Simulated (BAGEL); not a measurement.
# FCI/3-21G (density fitting with qzvpp-jkfit) run of BH (SMILES [BH])

What is the vertical electron affinity of BH at FCI/3-21G (density fitting with qzvpp-jkfit)? 

The results are computed with BAGEL 1.2.2.

3 further runs of the same task are left out: 3 set aside as unsound or not needed.

**What is known from experiment.**

The sharpest test is rotational. For ¹¹BH in its ground state, X¹Σ⁺ (v=0), the J=1–0 transition lies at 708309.211 MHz with hyperfine structure removed, uncertain by 9 kHz [5]. It was measured by millimetre-wave spectroscopy with fluorescence detection, in a supersonic beam made by photodissociating diborane in argon [5]. The frequency is close to 2B₀, not B₀ itself.

The same work gives ground-state ¹¹B constants: a quadrupole coupling eq₀Q of −6.43 ± 0.05 MHz and a nuclear spin-rotation constant of 0.410 ± 0.005 MHz [5]. Both test a calculation to about 1%.

Constants for the excited A¹Π (v=0) state come from fitting six components to the optical R(0) line [5] and are much coarser. The ¹¹B quadrupole couplings are eq₀Q = 30 ± 6 MHz and eq₂Q = −27 ± 6 MHz [5], good only for a rough comparison, and the sign and size of eq₂Q depend on the convention used to define it. The nuclear spin–electron orbital constants are 108 ± 11 MHz for ¹¹B and 36 ± 5 MHz for ¹H [5].

Reference works give a bond length of 1.232 Å [4] or 1.233 Å [6], and a harmonic frequency ωₑ of 2366.9 cm⁻¹ [4]. The latter compares directly with a computed harmonic frequency, not with an observed fundamental.

The compiled thermochemistry is looser. The standard enthalpy of formation of the gas is given as 443 ± 8 kJ/mol [1]; an older figure is 449.61 kJ/mol at 298 K [2, 3], with 446.4 kJ/mol at 0 K [3]. The older 298 K figure falls within the uncertainty of the first, so these values cannot separate methods that differ by a few kJ/mol.

The compiled bond enthalpy at 298 K is 79 ± 1 kcal/mol [7], and the atomization energy is 79.1 kcal/mol [8]. Both are old and appear low, since later work gives about 82 kcal/mol.

Zero-point motion, absent from a static calculation, lowers the dissociation energy by roughly 3 kcal/mol and the rotational frequency by roughly 2%.

Sources

[1] a printed reference work, on thermochemical and electrochemical data tables
[2] a printed reference work, on thermochemical data of aluminium and boron compounds
[3] a printed reference work, on gas-phase heats of formation of small molecules
[4] a printed reference work, on ab initio calculations of small molecule properties
[5] "Vibrational branching ratios and hyperfine structure of $^{11}$BH and its suitability for laser cooling" (2014, arXiv:1404.6174)
[6] a printed reference work, on bond force constants and lengths of diatomic molecules
[7] a printed reference work, on ionic radii and diatomic bond strengths tables
[8] a printed reference work, on bond energies and atomization of binary compounds

The runs below aren't set against these values.

### 1 The system as given

The species is BH (2 atoms), meant as a singlet with charge 0. As SMILES, `[BH]`. The bond length is the measured one.

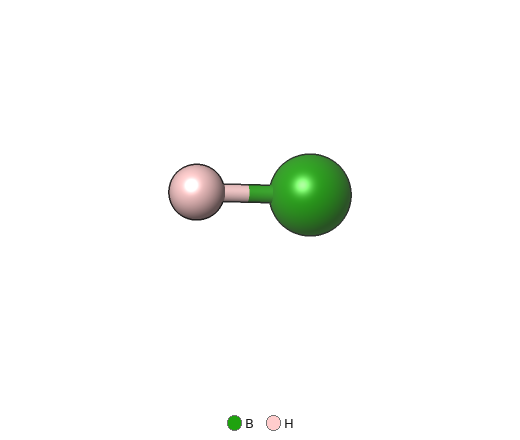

The structure, seen from a chosen angle (boron green, hydrogen pink).

### 2 A single-point energy at FCI/3-21G (density fitting with qzvpp-jkfit)

The input, input.json:

```json
{ "bagel" : [

{
  "title" : "molecule",
  "basis" : "3-21g",
  "df_basis" : "qzvpp-jkfit",
  "angstrom" : true,
  "geometry" : [
    { "atom" : "B", "xyz" : [       0.000000,       0.000000,       0.000000 ] },
    { "atom" : "H", "xyz" : [       0.000000,       0.000000,       1.232400 ] }
  ]
},

{
  "title" : "hf"
},

{
  "title" : "fci",
  "nstate" : 1,
  "ncore" : 1
}

]}
```

On the command line:

```sh
BAGEL_NUM_THREADS=1 BAGEL input.json > input.out
```

What it wrote:

```text
* using 1 threads per process

  ===============================================================
  ===============================================================

  *** Geometry ***

  { "atom" : "B", "xyz" : [      0.000000,      0.000000,      0.000000 ] },
  { "atom" : "H", "xyz" : [      0.000000,      0.000000,      2.328898 ] },

  Number of auxiliary basis functions:       93

  Since a DF basis is specified, we compute 2- and 3-index integrals:
    o Being stored without compression. Storage requirement is 0.000 GB

  Number of basis functions:       11
  Number of electrons      :        6

    * METHOD: MOLECULE                             0.02

  *** RHF ***

  === Nuclear Repulsion ===
     2.1469377259

      * DIIS with orbital gradients will be used.

  === RHF iteration (3-21g) ===
      0        -24.96631994          0.01797008           0.00
      1        -24.97589035          0.00464874           0.00
      2        -24.97679021          0.00069732           0.00
      3        -24.97681757          0.00006893           0.00
      4        -24.97681787          0.00000470           0.00
      5        -24.97681787          0.00000055           0.00
      6        -24.97681787          0.00000005           0.00
      7        -24.97681787          0.00000000           0.00
    * SCF iteration converged.

    * Permanent dipole moment:
           (    0.000000,    -0.000000,    -0.623350) a.u.

    * METHOD: HF                                   0.03

  ---------------------------
        FCI calculation
  ---------------------------

  Performs exactly the same way as Knowles & Handy 1984 CPL

  o alpha-beta strings
      length:            90
  o size of the space
      determinant space:  2025
      spin-adapted space: 825

  o single displacement lists (alpha)
      length:           810
  o single displacement lists (beta)
      length:           810
 Constructing space of all determinants that can formed by removing 1 electron from 2 alpha and 2 beta electrons.

 Space is made up of 4 determinants.
  o forming links

     guess   0:   closed 11........           open ..........

  === FCI iteration ===

      0  0       -24.97681787     6.10e-03      0.00
      1  0       -25.03272593     2.09e-03      0.00
      2  0       -25.03772083     5.64e-04      0.00
      3  0       -25.03808420     1.52e-04      0.00
      4  0       -25.03810938     3.98e-05      0.00
      5  0       -25.03811124     9.95e-06      0.00
      6  0       -25.03811136     2.55e-06      0.00
      7  0       -25.03811136     7.46e-07      0.00
      8  0       -25.03811137     1.79e-07      0.00
      9  0       -25.03811137     3.14e-08      0.00
     10  0       -25.03811137     5.63e-09      0.00
     11  0       -25.03811137     9.25e-10      0.00
     12  0       -25.03811137     1.77e-10      0.00
     13  0 *     -25.03811137     3.26e-11      0.00

     * ci vector, state   0, <S^2> = 0.0000
       22........    -0.9589841396
       2.2.......     0.1295141736
       2..2......     0.1295141736
       ab2.......    -0.0598600591
       ba2.......    -0.0598600591
       ab.2......    -0.0598600591
       ba.2......    -0.0598600591
       2...2.....     0.0550098198
       .22.......     0.0511188299
       .2.2......     0.0511188299

    * METHOD: FCI                                  0.02

  ===============================================================
```

Wall time 0.18 s (1 thread of Arm Neoverse V1, shared host).

### 3 The doublet anion

The input, calc.json:

```json
{ "bagel": [

{
  "title": "molecule",
  "basis": "3-21g",
  "df_basis": "qzvpp-jkfit",
  "angstrom": true,
  "geometry": [
    { "atom": "B", "xyz": [       0.000000,       0.000000,       0.000000 ] },
    { "atom": "H", "xyz": [       0.000000,       0.000000,       1.232400 ] }
  ]
},

{ "title": "hf" },

{ "title": "fci", "nstate": 1, "charge": -1, "ncore": 1, "nspin": 1 }

]}
```

On the command line:

```sh
BAGEL_NUM_THREADS=1 BAGEL calc.json > calc.out
```

What it wrote:

```text
* using 1 threads per process

  ===============================================================
  ===============================================================

  *** Geometry ***

  { "atom" : "B", "xyz" : [      0.000000,      0.000000,      0.000000 ] },
  { "atom" : "H", "xyz" : [      0.000000,      0.000000,      2.328898 ] },

  Number of auxiliary basis functions:       93

  Since a DF basis is specified, we compute 2- and 3-index integrals:
    o Being stored without compression. Storage requirement is 0.000 GB

  Number of basis functions:       11
  Number of electrons      :        6

    * METHOD: MOLECULE                             0.02

  *** RHF ***

  === Nuclear Repulsion ===
     2.1469377259

      * DIIS with orbital gradients will be used.

  === RHF iteration (3-21g) ===
      0        -24.96631994          0.01797008           0.00
      1        -24.97589035          0.00464874           0.00
      2        -24.97679021          0.00069732           0.00
      3        -24.97681757          0.00006893           0.00
      4        -24.97681787          0.00000470           0.00
      5        -24.97681787          0.00000055           0.00
      6        -24.97681787          0.00000005           0.00
      7        -24.97681787          0.00000000           0.00
    * SCF iteration converged.

    * Permanent dipole moment:
           (    0.000000,    -0.000000,    -0.623350) a.u.

    * METHOD: HF                                   0.03

  ---------------------------
        FCI calculation
  ---------------------------

  Performs exactly the same way as Knowles & Handy 1984 CPL

  o alpha-beta strings
      length:           165
  o size of the space
      determinant space:  5400
      spin-adapted space: 3300

  o single displacement lists (alpha)
      length:          2880
  o single displacement lists (beta)
      length:           810
 Constructing space of all determinants that can formed by removing 1 electron from 3 alpha and 2 beta electrons.

 Space is made up of 4 determinants.
  o forming links

     guess   0:   closed 11........           open ..1.......

  === FCI iteration ===

      0  0       -24.90734296     4.36e-03      0.00
      1  0       -24.97410143     1.58e-03      0.00
      2  0       -24.98061161     3.92e-04      0.00
      3  0       -24.98099450     1.04e-04      0.00
      4  0       -24.98102498     2.63e-05      0.00
      5  0       -24.98102666     5.41e-06      0.00
      6  0       -24.98102673     1.25e-06      0.00
      7  0       -24.98102674     3.38e-07      0.00
      8  0       -24.98102674     1.08e-07      0.00
      9  0       -24.98102674     3.78e-08      0.00
     10  0       -24.98102674     9.68e-09      0.00
     11  0       -24.98102674     2.50e-09      0.00
     12  0       -24.98102674     6.37e-10      0.00
     13  0       -24.98102674     2.21e-10      0.00
     14  0 *     -24.98102674     8.26e-11      0.00

     * ci vector, state   0, <S^2> = 0.7500
       22a.......     0.9601414205
       2.a2......     0.1435614844
       aba2......    -0.0654396600
       2.a.2.....     0.0640106127
       baa2......    -0.0585602255
       2aa..b....     0.0584383177
       2ba..a....    -0.0504001845

    * METHOD: FCI                                  0.04

  ===============================================================
```

It took 0.22 s on 1 thread of Arm Neoverse V1, shared host.

### 4 Summary of results

At FCI/3-21G (density fitting with qzvpp-jkfit), 1 core orbital frozen:

```
                                         quantity         value
                         singlet BH: total energy  -25.03811 Eh
                      doublet anion: total energy  -24.98103 Eh
vertical electron affinity (to the doublet anion)     -1.553 eV
```

The anion lies 1.55 eV (150 kJ/mol) above the neutral: the electron isn't bound at this level, and such a value depends on the basis. Without diffuse functions anions come out too high.
